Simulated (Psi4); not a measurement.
# wB97X-D/def2-TZVPD (density fitting, sweep point 4) run of C2H2Cl2 (SMILES Cl/C=C/Cl)

What is the energy change on altering one bond length of C2H2Cl2 at wB97X-D/def2-TZVPD (density fitting, sweep point 4)? 

Program for the calculation: Psi4 1.11.

**Experimental background.**

Q: How strongly does each isomer bind a positron?
A: Resonant annihilation in low-pressure gas gives binding energies of 66 ± 10 meV for the cis isomer and 14 ± 3 meV for the trans isomer [1]. The cis error bar is large because of additional uncertainties in the measurement [1].

Q: What is the dipole moment?
A: Reference works give 1.90 D [2] and 1.89 D [3] for the cis isomer. In the trans isomer the dipole vanishes by symmetry.

Q: What is the polarisability?
A: A reference work gives a mean electronic polarisability of 7.78 × 10⁻²⁴ cm³ [5]. This is an older value and not a fine test of a calculation.

Q: Where does ionisation begin?
A: Photoelectron spectra taken at 22.3 eV show signal from about 9.5 eV for both isomers, due to ionisation into the X state of the cation [4]. This onset lies below the vertical ionisation energy, which is what a calculation at the fixed neutral geometry gives.

Q: Where does the molecule absorb in the ultraviolet?
A: The broad absorption peaks near 190 nm (6.5 eV) for cis and near 200 nm (6.2 eV) for trans, as quoted from earlier work [4]. Its assignment to a π → π* transition draws on calculated excitation energies [4]. A band maximum is only an approximate measure of the vertical excitation energy.

Sources

[1] "Effect of chlorination on positron binding to hydrocarbons: experiment and theory" (2021, arXiv:2104.05338)
[2] a printed reference work, on selected electric dipole moments of small molecules
[3] a printed reference work, on dipole moments and molecular geometry
[4] "Ultrafast photochemical processes in 1,2-dichloroethene measured with a universal XUV probe" (2024, doi:10.1039/d4cp02952f)
[5] a printed reference work, on dielectric and polar properties of organic molecules

This is context; the session makes no direct comparison.

## 1. The structure to begin with

C2H2Cl2 has 6 atoms, charge 0, and is taken as a singlet. SMILES: `Cl/C=C/Cl`. Geometry: relaxed at PBE0-D4/def2-TZVP.

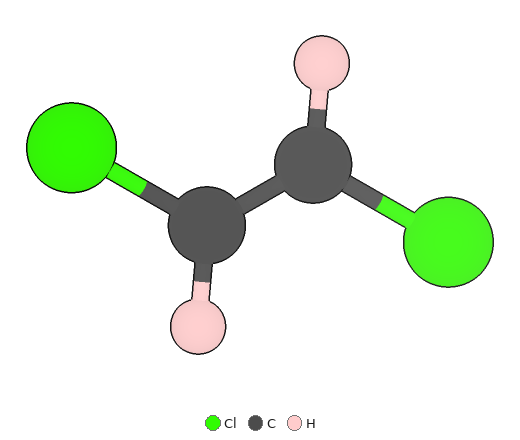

Viewed from a chosen angle; chlorine green, carbon dark grey, hydrogen pink.

## 2. The energy at wB97X-D/def2-TZVPD (density fitting, sweep point 4)

Contents of calc.in:

```
memory 1.6 GB

molecule m {
  0 1
  Cl     3.26213972    -0.50595527     2.32457100
  C      1.15940367    -0.44436910    -0.13796890
  C     -1.15942257     0.44435020     0.13793111
  Cl    -3.26219641     0.50595527    -2.32451431
  H      1.87855784    -1.18102214    -1.90376679
  H     -1.87848225     1.18100324     1.90376679
  units au
  symmetry c1
}

set basis def2-TZVPD
set puream true
set scf_type df
set dft_radial_points 99
set dft_spherical_points 590

E = energy("wb97x-d")
print_variables()
```

On the command line:

```console
$ psi4 -i calc.in -o calc.out -n 1
```

calc.out:

```text
[...]
  Running in c1 symmetry.
[...]
  Nuclear repulsion =  176.654995028988395
[...]
  Multiplicity = 1
[...]
  Nalpha       = 24
  Nbeta        = 24
[...]
    Number of basis functions: 184
[...]
   @DF-RKS iter   1:  -997.71167440872648   -1.55837e-01   2.71877e-03 ADIIS/DIIS
[...]
   @DF-RKS iter   7:  -997.81161615726433   -6.07203e-07   8.18210e-07 DIIS
[...]
    Orbital Energies [Eh]
    ---------------------
    Doubly Occupied:
       1A   -101.715204     2A   -101.715201     3A    -10.362705
       4A    -10.361720     5A     -9.600518     6A     -9.600514
       7A     -7.347116     8A     -7.347113     9A     -7.338371
      10A     -7.338368    11A     -7.337986    12A     -7.337983
      13A     -1.010394    14A     -0.972908    15A     -0.836448
      16A     -0.693147    17A     -0.585275    18A     -0.575453
      19A     -0.495885    20A     -0.492258    21A     -0.442867
      22A     -0.415109    23A     -0.409974    24A     -0.337818
[...]
  @DF-RKS Final Energy:  -997.81161615726433
   => Energetics <=
    Nuclear Repulsion Energy =            176.6549950289883952
    One-Electron Energy =               -1725.7342936803117937
    Two-Electron Energy =                 600.5687785820615545
    DFT Exchange-Correlation Energy =     -49.2999581446488264
    Empirical Dispersion Energy =          -0.0011379433536927
    VV10 Nonlocal Energy =                  0.0000000000000000
    Total Energy =                       -997.8116161572643250
[...]
 Multipole Moments:
 ------------------------------------------------------------------------------------
     Multipole            Electronic (a.u.)      Nuclear  (a.u.)        Total (a.u.)
 ------------------------------------------------------------------------------------
 L = 1.  Multiply by 2.5417464519 to convert [e a0] to [Debye]
 Dipole X            :         -0.0000868            0.0000655           -0.0000213
 Dipole Y            :          0.0000114           -0.0000093            0.0000020
 Dipole Z            :         -0.0000082           -0.0000278           -0.0000361
 Magnitude           :                                                    0.0000419
[...]
```

It took 26 s on 1 thread of Intel Xeon at 2.70GHz, shared host; peak memory 1.3 GiB.

## 3. The distorted shape at the same level

Contents of calc.inp:

```
memory 1600 mb

molecule {
  0 1
  Cl     3.68268504    -0.51827629     2.81705064
  C      1.57994899    -0.45669011     0.35451073
  C     -0.73887725     0.43202919     0.63041075
  Cl    -3.26219641     0.50595527    -2.32451431
  H      2.29910316    -1.19334315    -1.41128715
  H     -1.45793693     1.16868222     2.39624643
  units au
  symmetry c1
}

set basis def2-TZVPD
set reference rks
set puream true
set scf_type df
set dft_radial_points 99
set dft_spherical_points 590

energy_value, wavefunction = energy('wb97x-d', return_wfn=True)
```

On the command line:

```console
$ psi4 -i calc.inp -o calc.out -n 1
```

calc.out:

```text
[...]
  Running in c1 symmetry.
[...]
  Nuclear repulsion =  165.996164937443382
[...]
  Multiplicity = 1
[...]
  Nalpha       = 24
  Nbeta        = 24
[...]
    Number of basis functions: 184
[...]
   @DF-RKS iter   1:  -997.69708177692337   -4.97186e-01   2.52486e-03 ADIIS/DIIS
[...]
   @DF-RKS iter   8:  -997.77992849432758   -2.46346e-07   7.46528e-07 DIIS
[...]
    Orbital Energies [Eh]
    ---------------------
    Doubly Occupied:
       1A   -101.729614     2A   -101.709343     3A    -10.388470
       4A    -10.379363     5A     -9.614707     6A     -9.590609
       7A     -7.361511     8A     -7.352458     9A     -7.352082
      10A     -7.338053    11A     -7.328306    12A     -7.328269
      13A     -1.010091    14A     -0.923539    15A     -0.856134
      16A     -0.699613    17A     -0.581361    18A     -0.570729
      19A     -0.489565    20A     -0.471113    21A     -0.424128
      22A     -0.421553    23A     -0.405186    24A     -0.359839
[...]
  @DF-RKS Final Energy:  -997.77992849432758
   => Energetics <=
    Nuclear Repulsion Energy =            165.9961649374433819
    One-Electron Energy =               -1704.3783394551999208
    Two-Electron Energy =                 589.8189032071795737
    DFT Exchange-Correlation Energy =     -49.2154272507662256
    Empirical Dispersion Energy =          -0.0012299329844623
    VV10 Nonlocal Energy =                  0.0000000000000000
    Total Energy =                       -997.7799284943275779
[...]
 Multipole Moments:
 ------------------------------------------------------------------------------------
     Multipole            Electronic (a.u.)      Nuclear  (a.u.)        Total (a.u.)
 ------------------------------------------------------------------------------------
 L = 1.  Multiply by 2.5417464519 to convert [e a0] to [Debye]
 Dipole X            :          0.1791228            0.2073631            0.3864859
 Dipole Y            :         -0.0463170           -0.0060827           -0.0523996
 Dipole Z            :          0.0601450            0.2427281            0.3028731
 Magnitude           :                                                    0.4938109
[...]
```

Wall time 26 s (1 thread of Intel Xeon at 2.70GHz, shared host); peak memory 1.3 GiB.

## 4. Results

Level: wB97X-D/def2-TZVPD (density fitting, sweep point 4).

| quantity | value |
| --- | --- |
| first shape: total energy | -997.81162 Eh |
| first shape: dipole moment | 0.00 D |
| first shape: HOMO energy | -9.19 eV |
| first shape: LUMO energy | 1.07 eV |
| first shape: HOMO–LUMO gap | 10.27 eV |
| first shape: dispersion energy | -2.99 kJ/mol |
| distorted shape: total energy | -997.77993 Eh |
| distorted shape: dipole moment | 1.26 D |
| distorted shape: HOMO energy | -9.79 eV |
| distorted shape: LUMO energy | -0.37 eV |
| distorted shape: HOMO–LUMO gap | 9.42 eV |
| distorted shape: dispersion energy | -3.23 kJ/mol |
| energy change with the C3–Cl4 bond stretched from 1.714 to 2.057 Å | 0.862 eV |

**Reading.** With the C3–Cl4 bond stretched from 1.714 to 2.057 Å the energy rises by 0.86 eV (19.9 kcal/mol). The first shape isn't relaxed at this level, so the change isn't measured from a minimum.
